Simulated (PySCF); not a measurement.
# M06-2X/STO-6G run of GeF2 (SMILES [F][Ge][F])

What is the vertical ionisation energy of GeF2 at M06-2X/STO-6G? Input form: a Python script.

The results are computed with PySCF 2.14.0.

6 further runs of the same task are left out: 6 set aside as unsound or not needed.

**What is known from experiment.**

Gas-phase and matrix data for the germanium difluoride molecule, GeF₂

All values here are compiled in reference works and describe the single GeF₂ molecule, not the solid difluoride. The structure is the best established part. Microwave spectroscopy of the gas gives an equilibrium Ge–F bond length of 1.7321 Å [3] and an equilibrium F–Ge–F angle of 97.17° [3] or 97.15° [4]. Being equilibrium parameters, they can be set directly beside a computed energy minimum. The electric dipole moment of the gas-phase molecule is 2.61 D [2].

The electronic origin T₀₀ of the lowest-lying ³B₁ state, measured from the ¹A₁ ground state by electronic spectroscopy of the gas, is 30582.7 cm⁻¹ [5]. It connects the vibrational ground levels of the two states and is neither a vertical excitation energy nor a difference between potential minima.

For the molecule held in a matrix, two sets of stretching wavenumbers are compiled. One places the symmetric stretch ν₁ at 692 cm⁻¹ and the antisymmetric stretch ν₃ at 663 cm⁻¹ [6]; the other has 685 and 655 cm⁻¹ [7]. The sets differ by 7 to 8 cm⁻¹, but in both the symmetric stretch is the higher of the two. The bend ν₂ is given as 263 cm⁻¹ [7], a value that may come from gas-phase work rather than from a matrix. Anharmonicity lowers the observed stretching fundamentals by roughly 1% relative to computed harmonic wavenumbers.

The enthalpy of formation of the gas from the elements at 298 K is −574 ± 20 kJ/mol [1]. An uncertainty of that size, about 0.2 eV per molecule, allows only a coarse check on computed energies.

Sources

[1] a printed reference work, on enthalpies of formation of free radicals
[2] a printed reference work, on electric dipole moments of small molecules
[3] a printed reference work, on gas-phase molecular structures, bond lengths and angles
[4] a printed reference work, on gas-phase structures of small inorganic molecules
[5] a printed reference work, on spectroscopy of triatomic heavy carbene analogs
[6] a printed reference work, on vibrational frequencies of triatomic metal halide molecules
[7] a printed reference work, on vibrational frequencies of triatomic metal halides

The runs below aren't set against these values.

**1. The system as given**

GeF2 has 3 atoms, charge 0, and is taken as a singlet. As SMILES, `[F][Ge][F]`. The shape is that of a PBE0-D4/def2-TZVP optimisation.

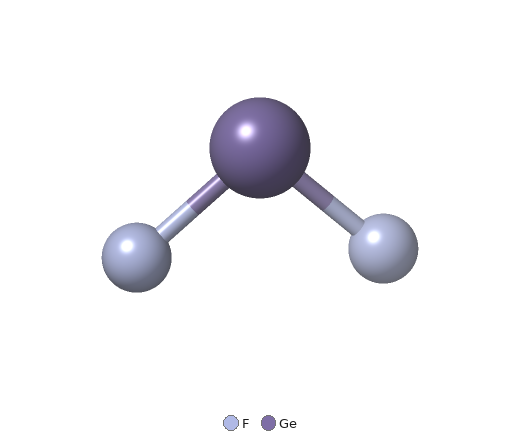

The structure, seen from a chosen angle (fluorine light blue, germanium purple).

**2. A single-point energy at M06-2X/STO-6G**

The input, run.py:

```python
from pyscf import gto, dft

molecule = gto.M(
    atom='F -0.675900 -1.101800 -0.497500; Ge 0.637500 -0.295200 0.320200; F 0.027600 1.332100 0.164100',
    max_memory=1860,
    spin=0,
    basis='sto-6g',
    verbose=4,
)

mf = dft.RKS(molecule, xc='m06-2x')
mf.grids.level = 5
mf.conv_tol = 1e-10
mf.kernel()
if not mf.converged:
    mf = mf.newton().run(mf.mo_coeff, mf.mo_occ)

energy = mf.e_tot
print('Final energy', energy)
```

The run is started by

```
$ OMP_NUM_THREADS=1 python run.py
```

Standard output:

```text
PySCF version 2.14.0

[INPUT] num. atoms = 3
[INPUT] num. electrons = 50
[INPUT] charge = 0
[INPUT] spin (= nelec alpha-beta = 2S) = 0
[INPUT] symmetry False subgroup None
[INPUT] Mole.unit = angstrom
[INPUT] Symbol           X                Y                Z      unit          X                Y                Z       unit  Magmom
[INPUT]  1 F     -0.675900000000  -1.101800000000  -0.497500000000 AA   -1.277265887594  -2.082100244046  -0.940138746971 Bohr   0.0
[INPUT]  2 Ge     0.637500000000  -0.295200000000   0.320200000000 AA    1.204700404410  -0.557847151972   0.605090305086 Bohr   0.0
[INPUT]  3 F      0.027600000000   1.332100000000   0.164100000000 AA    0.052156441038   2.517304170533   0.310104057041 Bohr   0.0

nuclear repulsion = 191.062717693672
number of shells = 14
number of NR pGTOs = 168
number of NR cGTOs = 28
basis = sto-6g
ecp = {}

******** <class 'pyscf.dft.rks.RKS'> ********
method = RKS
initial guess = minao
damping factor = 0
level_shift factor = 0
DIIS = <class 'pyscf.scf.diis.CDIIS'>
diis_start_cycle = 1
diis_space = 8
diis_damp = 0
SCF conv_tol = 1e-10
SCF conv_tol_grad = None
SCF max_cycles = 50
direct_scf = True
direct_scf_tol = 1e-13
XC library pyscf.dft.libxc version 7.0.0
    S. Lehtola, C. Steigemann, M. J.T. Oliveira, and M. A.L. Marques.,  SoftwareX 7, 1–5 (2018)
XC functionals = m06-2x
    Y. Zhao and D. G. Truhlar.,  Theor. Chem. Acc. 120, 215 (2008)
    Y. Zhao and D. G. Truhlar.,  Theor. Chem. Acc. 120, 215 (2008)
radial grids:
    Treutler-Ahlrichs [JCP 102, 346 (1995); DOI:10.1063/1.469408] (M4) radial grids

becke partition: Becke, JCP 88, 2547 (1988); DOI:10.1063/1.454033
pruning grids: <function nwchem_prune>
grids dens level: 5
symmetrized grids: False
atomic radii adjust function: <function treutler_atomic_radii_adjust>
small_rho_cutoff = 0
Set gradient conv threshold to 1e-05
Initial guess from minao.
tot grids = 132496
init E= -2262.03184568471
  HOMO = -0.550428377049348  LUMO = -0.319764230218518  gap/eV = 6.27669
cycle= 1 E= -2264.05162876163  delta_E= -2.02  |g|= 0.411  |ddm|= 2.05
  HOMO = -0.136517422936621  LUMO = 0.0809629458850655  gap/eV = 5.91794
cycle= 2 E= -2264.06199345272  delta_E= -0.0104  |g|= 0.413  |ddm|= 1.25
  HOMO = -0.188599847582962  LUMO = 0.0884748544318143  gap/eV = 7.53959
cycle= 3 E= -2264.12964545816  delta_E= -0.0677  |g|= 0.0342  |ddm|= 0.633
  HOMO = -0.192077088672006  LUMO = 0.0862761623771857  gap/eV = 7.57438
cycle= 4 E= -2264.13032285457  delta_E= -0.000677  |g|= 0.0063  |ddm|= 0.0707
  HOMO = -0.193133452609784  LUMO = 0.085481010991378  gap/eV = 7.58149
cycle= 5 E= -2264.13036231752  delta_E= -3.95e-05  |g|= 0.000418  |ddm|= 0.0259
  HOMO = -0.193094059591527  LUMO = 0.0853973922215427  gap/eV = 7.57814
cycle= 6 E= -2264.13036247152  delta_E= -1.54e-07  |g|= 0.000207  |ddm|= 0.00138
  HOMO = -0.193085500432003  LUMO = 0.085401741650442  gap/eV = 7.57802
cycle= 7 E= -2264.13036248965  delta_E= -1.81e-08  |g|= 0.000123  |ddm|= 0.000552
  HOMO = -0.193081024065453  LUMO = 0.0854075721709709  gap/eV = 7.57806
cycle= 8 E= -2264.13036249714  delta_E= -7.49e-09  |g|= 7.91e-06  |ddm|= 0.000248
  HOMO = -0.193080998603351  LUMO = 0.0854061064771621  gap/eV = 7.57802
cycle= 9 E= -2264.13036249718  delta_E= -4e-11  |g|= 8.03e-07  |ddm|= 2.14e-05
  HOMO = -0.193080947872681  LUMO = 0.0854062004958326  gap/eV = 7.57802
Extra cycle  E= -2264.13036249718  delta_E= 9.09e-13  |g|= 4.47e-07  |ddm|= 2.3e-06
converged SCF energy = -2264.13036249718
Final energy -2264.1303624971824
```

Wall time 5.4 s (1 thread of Arm Neoverse V1, shared host); peak memory 0.23 GiB.

**3. The doublet cation at the same level**

The input, job.py:

```python
from pyscf import gto, dft

mol = gto.M(
    atom='F -0.675900 -1.101800 -0.497500; Ge 0.637500 -0.295200 0.320200; F 0.027600 1.332100 0.164100',
    basis='sto-6g',
    charge=1,
    verbose=3,
    max_memory=1860,
    spin=1,
)

mf = dft.UKS(mol, xc='m06-2x')
mf.grids.level = 5
mf.conv_tol = 1e-10
mf.kernel()
if not mf.converged:
    mf = mf.newton().run(mf.mo_coeff, mf.mo_occ)

energy = mf.e_tot
print('E = %.10f Eh' % energy)
```

The run is started by

```
$ OMP_NUM_THREADS=1 python job.py
```

Standard output:

```text
WARN: HOMO -0.550428377049341 >= LUMO -0.55042837704934

converged SCF energy = -2263.85314802973  <S^2> = 0.76185178  2S+1 = 2.0118169
E = -2263.8531480297 Eh
```

Wall time 11 s (1 thread of Arm Neoverse V1, shared host); peak memory 0.25 GiB.

**4. Results**

Level: M06-2X/STO-6G.

| quantity | value |
| --- | --- |
| singlet GeF2: total energy | -2264.13036 Eh |
| singlet GeF2: dipole moment | 0.31 D |
| singlet GeF2: HOMO energy | -5.25 eV |
| singlet GeF2: LUMO energy | 2.32 eV |
| singlet GeF2: HOMO–LUMO gap | 7.58 eV |
| doublet cation: total energy | -2263.85315 Eh |
| doublet cation: HOMO energy (highest over α and β) | -15.58 eV |
| doublet cation: LUMO energy (lowest over α and β) | -9.80 eV |
| doublet cation: ⟨S²⟩ | 0.762 |
| vertical ionisation energy (to the doublet cation) | 7.543 eV |

In words: The vertical ionisation energy comes to 7.54 eV (728 kJ/mol). −ε(HOMO) before ionisation, 5.25 eV, is 2.29 eV below this ionisation energy. In a minimal basis such a difference can be off by several eV, whatever the method. Mulliken charges (singlet GeF2) run from -0.24 on F1 to +0.48 on Ge2.
